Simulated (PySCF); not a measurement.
# Cl2 (SMILES ClCl) at PBE/aug-cc-pVTZ

What is the energy change on altering one bond length of Cl2 at PBE/aug-cc-pVTZ? Input form: a Python script.

The calculation is run with PySCF 2.14.0.

2 further runs of the same task are left out: 2 set aside as unsound or not needed. Runs told in other sessions of the task aren't counted.

**What is known from experiment.**

Molecular chlorine, $\mathrm{Cl_2}$: measured properties

Chlorine is a diatomic gas under ordinary conditions. The values below are compiled ones from reference works and describe the gaseous molecule.

Spectroscopy gives an equilibrium bond length of $0.1989\ \mathrm{nm}$ [7]. Another compilation has $1.99\ \text{Å}$ [2], and an old value from band spectra is $1.98\ \text{Å}$ [8]. The harmonic constant of the stretching vibration is listed as $559.7\ \mathrm{cm^{-1}}$ [2]. An older spectroscopic value of $564.9\ \mathrm{cm^{-1}}$ [7] is doubtful, since it lies above the usual harmonic constant of about $560\ \mathrm{cm^{-1}}$, and the observed fundamental is lower still.

The spectroscopic dissociation energy $D_0$ is $2.481\ \mathrm{eV}$ [7]. The bond dissociation energy at $298\ \mathrm{K}$, from thermochemical data, is $58.2\ \mathrm{kcal/mol}$ [5], or about $2.5\ \mathrm{eV}$; the same figure is also tabulated simply as the bond energy [6]. The value at $298\ \mathrm{K}$ is expected to exceed $D_0$ by about $0.04\ \mathrm{eV}$, because it includes the thermal enthalpy of the atoms and the molecule. A static calculation without spin-orbit coupling should give a well deeper than $D_0$ by roughly $0.1\ \mathrm{eV}$, about one third of it from zero-point energy and the rest from the spin-orbit lowering of the two free atoms.

The first ionization energy is given as $11.48 \pm 0.01\ \mathrm{eV}$ [1] and as $11.50\ \mathrm{eV}$ [2]. For the electron affinity there are two older values, $2.44\ \mathrm{eV}$ [13] and $2.5\ \mathrm{eV}$ [12]. Both are close to the accepted adiabatic affinity of about $2.4\ \mathrm{eV}$; the vertical affinity is much smaller, as the bond lengthens considerably in the anion.

The mean polarizability volume is $4.50\ \text{Å}^3$ from molar refraction [11]. Other compiled values are $4.6 \times 10^{-30}\ \mathrm{m^3}$ [10] and an older $46.1 \times 10^{-25}\ \mathrm{cm^3}$ [9], which agree with each other at about $4.6\ \text{Å}^3$.

The molar heat capacity of the gas at constant pressure is $34.13\ \mathrm{J\,K^{-1}\,mol^{-1}}$ at $288.15\ \mathrm{K}$ and $1\ \mathrm{atm}$ [4]. At constant volume it is $6.01\ \mathrm{cal\,K^{-1}\,mol^{-1}}$ at room temperature [3], slightly below the usual value of roughly $6.1$ in the same unit.

Sources

[1] a printed reference work, on ionization potentials of molecular species
[2] a printed reference work, on atomic polarizabilities and spectroscopic constants of diatomic molecules
[3] a printed reference work, on kinetic theory and specific heats of gases
[4] a printed reference work, on heat capacities of gases and energy equipartition
[5] a printed reference work, on bond dissociation energies of gaseous molecules
[6] a printed reference work, on lone pairs, electronegativity and diatomic bond energies
[7] a printed reference work, on molecular spectroscopy data for small molecules
[8] a printed reference work, on interatomic potentials and constants of diatomic molecules
[9] a printed reference work, on high-pressure gas chromatography with supercritical mobile phases
[10] a printed reference work, on induced dipole interactions and molecular polarizabilities
[11] a printed reference work, on dipole moments and polarizabilities of small molecules
[12] a printed reference work, on ionization and excitation processes in gas plasmas
[13] a printed reference work, on molecular dipole moments, polarizabilities and electron affinities

The runs below aren't set against these values.

### 1 Starting point

Cl2: 2 atoms, total charge 0, spin state singlet. SMILES: `ClCl`. The coordinates come from a GFN2-xTB relaxation.

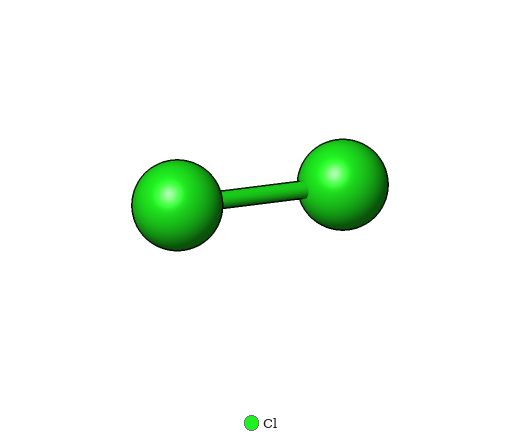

Viewed from a chosen angle; chlorine green.

### 2 The energy at PBE/aug-cc-pVTZ

Contents of run.py:

```python
from pyscf import gto, dft

mol = gto.M(
    atom='''
Cl     1.624881    -0.541047     0.833105
Cl    -1.624881     0.541047    -0.833105
''',
    basis='aug-cc-pvtz',
    unit='bohr',
    max_memory=1860,
    verbose=4,
    spin=0,
)

calc0 = dft.RKS(mol)
calc0.xc = 'pbe'
calc0.grids.level = 5
calc0.conv_tol = 1e-10
calc0.kernel()
if not calc0.converged:
    calc0 = calc0.newton().run(calc0.mo_coeff, calc0.mo_occ)

e_tot = calc0.e_tot
print('Final energy', e_tot)
```

Started as:

```console
$ OMP_NUM_THREADS=1 python run.py
```

The program printed:

```text
PySCF version 2.14.0

[INPUT] num. atoms = 2
[INPUT] num. electrons = 34
[INPUT] charge = 0
[INPUT] spin (= nelec alpha-beta = 2S) = 0
[INPUT] symmetry False subgroup None
[INPUT] Mole.unit = bohr
[INPUT] Symbol           X                Y                Z      unit          X                Y                Z       unit  Magmom
[INPUT]  1 Cl     0.859849995657  -0.286309742437   0.440860180304 AA    1.624881000000  -0.541047000000   0.833105000000 Bohr   0.0
[INPUT]  2 Cl    -0.859849995657   0.286309742437  -0.440860180304 AA   -1.624881000000   0.541047000000  -0.833105000000 Bohr   0.0

nuclear repulsion = 75.873834000783
number of shells = 26
number of NR pGTOs = 150
number of NR cGTOs = 100
basis = aug-cc-pvtz
ecp = {}

******** <class 'pyscf.dft.rks.RKS'> ********
method = RKS
initial guess = minao
damping factor = 0
level_shift factor = 0
DIIS = <class 'pyscf.scf.diis.CDIIS'>
diis_start_cycle = 1
diis_space = 8
diis_damp = 0
SCF conv_tol = 1e-10
SCF conv_tol_grad = None
SCF max_cycles = 50
direct_scf = True
direct_scf_tol = 1e-13
XC library pyscf.dft.libxc version 7.0.0
    S. Lehtola, C. Steigemann, M. J.T. Oliveira, and M. A.L. Marques.,  SoftwareX 7, 1–5 (2018)
XC functionals = pbe
    J. P. Perdew, K. Burke, and M. Ernzerhof.,  Phys. Rev. Lett. 77, 3865 (1996)
    J. P. Perdew, K. Burke, and M. Ernzerhof.,  Phys. Rev. Lett. 78, 1396 (1997)
    J. P. Perdew, K. Burke, and M. Ernzerhof.,  Phys. Rev. Lett. 77, 3865 (1996)
    J. P. Perdew, K. Burke, and M. Ernzerhof.,  Phys. Rev. Lett. 78, 1396 (1997)
radial grids:
    Treutler-Ahlrichs [JCP 102, 346 (1995); DOI:10.1063/1.469408] (M4) radial grids

becke partition: Becke, JCP 88, 2547 (1988); DOI:10.1063/1.454033
pruning grids: <function nwchem_prune>
grids dens level: 5
symmetrized grids: False
atomic radii adjust function: <function treutler_atomic_radii_adjust>
small_rho_cutoff = 0
Set gradient conv threshold to 1e-05
Initial guess from minao.
tot grids = 86096
init E= -920.164662937318
  HOMO = -0.292394936868887  LUMO = -0.165237769828616  gap/eV = 3.46012
cycle= 1 E= -920.03119316512  delta_E= 0.133  |g|= 0.134  |ddm|= 1.13
  HOMO = -0.262747064315259  LUMO = -0.159906632877887  gap/eV = 2.79843
cycle= 2 E= -920.034100938805  delta_E= -0.00291  |g|= 0.0474  |ddm|= 0.135
  HOMO = -0.271940751186201  LUMO = -0.164761473101723  gap/eV = 2.91650
cycle= 3 E= -920.034518087021  delta_E= -0.000417  |g|= 0.0244  |ddm|= 0.0487
  HOMO = -0.271681094628522  LUMO = -0.164387761438488  gap/eV = 2.91960
cycle= 4 E= -920.034652847884  delta_E= -0.000135  |g|= 0.00542  |ddm|= 0.0157
  HOMO = -0.270951423778864  LUMO = -0.163656429029573  gap/eV = 2.91965
cycle= 5 E= -920.034660064636  delta_E= -7.22e-06  |g|= 0.000294  |ddm|= 0.00349
  HOMO = -0.271006335278103  LUMO = -0.163726131916528  gap/eV = 2.91924
cycle= 6 E= -920.034660087222  delta_E= -2.26e-08  |g|= 2.94e-05  |ddm|= 0.000255
  HOMO = -0.270999623252305  LUMO = -0.163717952797921  gap/eV = 2.91928
cycle= 7 E= -920.03466008746  delta_E= -2.38e-10  |g|= 3.41e-07  |ddm|= 2.87e-05
  HOMO = -0.270999628323823  LUMO = -0.163717989661991  gap/eV = 2.91928
cycle= 8 E= -920.034660087459  delta_E= 9.09e-13  |g|= 1.77e-08  |ddm|= 2.78e-07
  HOMO = -0.270999638470156  LUMO = -0.1637179999371  gap/eV = 2.91928
Extra cycle  E= -920.034660087457  delta_E= 2.27e-12  |g|= 2.13e-08  |ddm|= 3.17e-08
converged SCF energy = -920.034660087457
Final energy -920.0346600874568
```

Wall time 7.2 s (1 thread of Intel Xeon Platinum 8259CL at 2.50GHz (Skylake/Cascade Lake), shared host); peak memory 0.47 GiB.

### 3 The distorted shape at the same level

Contents of input.xyz:

```xyz
2
Cl2
Cl     1.117844    -0.372216     0.573138
Cl    -0.859850     0.286310    -0.440860
```

Contents of job.py:

```python
from pyscf import gto, dft

mol = gto.Mole()
mol.atom = 'input.xyz'
mol.basis = 'aug-cc-pvtz'
mol.verbose = 4
mol.max_memory = 1860
mol.spin = 0
mol.build()

mf = dft.RKS(mol, xc='pbe')
mf.grids.level = 5
mf.conv_tol = 1e-10
mf.kernel()
if not mf.converged:
    mf = mf.newton().run(mf.mo_coeff, mf.mo_occ)

etot = mf.e_tot
print('E = %.10f Eh' % etot)
```

Started as:

```console
$ OMP_NUM_THREADS=1 python job.py
```

The program printed:

```text
PySCF version 2.14.0

[INPUT] num. atoms = 2
[INPUT] num. electrons = 34
[INPUT] charge = 0
[INPUT] spin (= nelec alpha-beta = 2S) = 0
[INPUT] symmetry False subgroup None
[INPUT] Mole.unit = angstrom
[INPUT] Symbol           X                Y                Z      unit          X                Y                Z       unit  Magmom
[INPUT]  1 Cl     1.117844000000  -0.372216000000   0.573138000000 AA    2.112419009988  -0.703386299181   1.083073851581 Bohr   0.0
[INPUT]  2 Cl    -0.859850000000   0.286310000000  -0.440860000000 AA   -1.624881008207   0.541047486724  -0.833104659276 Bohr   0.0

nuclear repulsion = 65.975945858161
number of shells = 26
number of NR pGTOs = 150
number of NR cGTOs = 100
basis = aug-cc-pvtz
ecp = {}

******** <class 'pyscf.dft.rks.RKS'> ********
method = RKS
initial guess = minao
damping factor = 0
level_shift factor = 0
DIIS = <class 'pyscf.scf.diis.CDIIS'>
diis_start_cycle = 1
diis_space = 8
diis_damp = 0
SCF conv_tol = 1e-10
SCF conv_tol_grad = None
SCF max_cycles = 50
direct_scf = True
direct_scf_tol = 1e-13
XC library pyscf.dft.libxc version 7.0.0
    S. Lehtola, C. Steigemann, M. J.T. Oliveira, and M. A.L. Marques.,  SoftwareX 7, 1–5 (2018)
XC functionals = pbe
    J. P. Perdew, K. Burke, and M. Ernzerhof.,  Phys. Rev. Lett. 77, 3865 (1996)
    J. P. Perdew, K. Burke, and M. Ernzerhof.,  Phys. Rev. Lett. 78, 1396 (1997)
    J. P. Perdew, K. Burke, and M. Ernzerhof.,  Phys. Rev. Lett. 77, 3865 (1996)
    J. P. Perdew, K. Burke, and M. Ernzerhof.,  Phys. Rev. Lett. 78, 1396 (1997)
radial grids:
    Treutler-Ahlrichs [JCP 102, 346 (1995); DOI:10.1063/1.469408] (M4) radial grids

becke partition: Becke, JCP 88, 2547 (1988); DOI:10.1063/1.454033
pruning grids: <function nwchem_prune>
grids dens level: 5
symmetrized grids: False
atomic radii adjust function: <function treutler_atomic_radii_adjust>
small_rho_cutoff = 0
Set gradient conv threshold to 1e-05
[... 1 set-up line as earlier in the session ...]
tot grids = 86096
init E= -919.996168171393
  HOMO = -0.306369532148378  LUMO = -0.22857365744215  gap/eV = 2.11693
cycle= 1 E= -920.011383981229  delta_E= -0.0152  |g|= 0.141  |ddm|= 1.06
  HOMO = -0.284197919359368  LUMO = -0.235596935795358  gap/eV = 1.32250
cycle= 2 E= -920.014805610852  delta_E= -0.00342  |g|= 0.0378  |ddm|= 0.112
  HOMO = -0.290106262549731  LUMO = -0.236223801215801  gap/eV = 1.46622
cycle= 3 E= -920.015038648399  delta_E= -0.000233  |g|= 0.0219  |ddm|= 0.0332
  HOMO = -0.29000139393876  LUMO = -0.236170121949543  gap/eV = 1.46482
cycle= 4 E= -920.01516120805  delta_E= -0.000123  |g|= 0.00325  |ddm|= 0.0123
  HOMO = -0.289504322400697  LUMO = -0.235678939539604  gap/eV = 1.46466
cycle= 5 E= -920.015163656762  delta_E= -2.45e-06  |g|= 0.000374  |ddm|= 0.00223
  HOMO = -0.289576461724386  LUMO = -0.235763608891699  gap/eV = 1.46432
cycle= 6 E= -920.015163695395  delta_E= -3.86e-08  |g|= 2.88e-05  |ddm|= 0.000288
  HOMO = -0.289569387986063  LUMO = -0.235755118354246  gap/eV = 1.46436
cycle= 7 E= -920.015163695634  delta_E= -2.4e-10  |g|= 1.11e-06  |ddm|= 2.69e-05
  HOMO = -0.289569364893096  LUMO = -0.235755150874087  gap/eV = 1.46436
cycle= 8 E= -920.015163695635  delta_E= -6.82e-13  |g|= 4.9e-08  |ddm|= 7.53e-07
  HOMO = -0.28956938060059  LUMO = -0.235755166776969  gap/eV = 1.46436
Extra cycle  E= -920.015163695634  delta_E= 6.82e-13  |g|= 7.37e-08  |ddm|= 7.04e-08
converged SCF energy = -920.015163695634
E = -920.0151636956 Eh
```

Run time: 7.5 s. Hardware: 1 thread of Intel Xeon Platinum 8259CL at 2.50GHz (Skylake/Cascade Lake), shared host; peak memory 0.47 GiB.

### 4 Results

Level: PBE/aug-cc-pVTZ.

| quantity | value |
| --- | --- |
| first shape: total energy | -920.03466 Eh |
| first shape: dipole moment | 0.00 D |
| first shape: HOMO energy | -7.37 eV |
| first shape: LUMO energy | -4.45 eV |
| first shape: HOMO–LUMO gap | 2.92 eV |
| distorted shape: total energy | -920.01516 Eh |
| distorted shape: dipole moment | 0.00 D |
| distorted shape: HOMO energy | -7.88 eV |
| distorted shape: LUMO energy | -6.42 eV |
| distorted shape: HOMO–LUMO gap | 1.46 eV |
| energy change with the Cl1–Cl2 bond stretched from 2.016 to 2.318 Å | 0.531 eV |

**Reading.** With the Cl1–Cl2 bond stretched from 2.016 to 2.318 Å the energy rises by 0.53 eV (12.2 kcal/mol). The first shape isn't relaxed at this level, so the change isn't measured from a minimum.
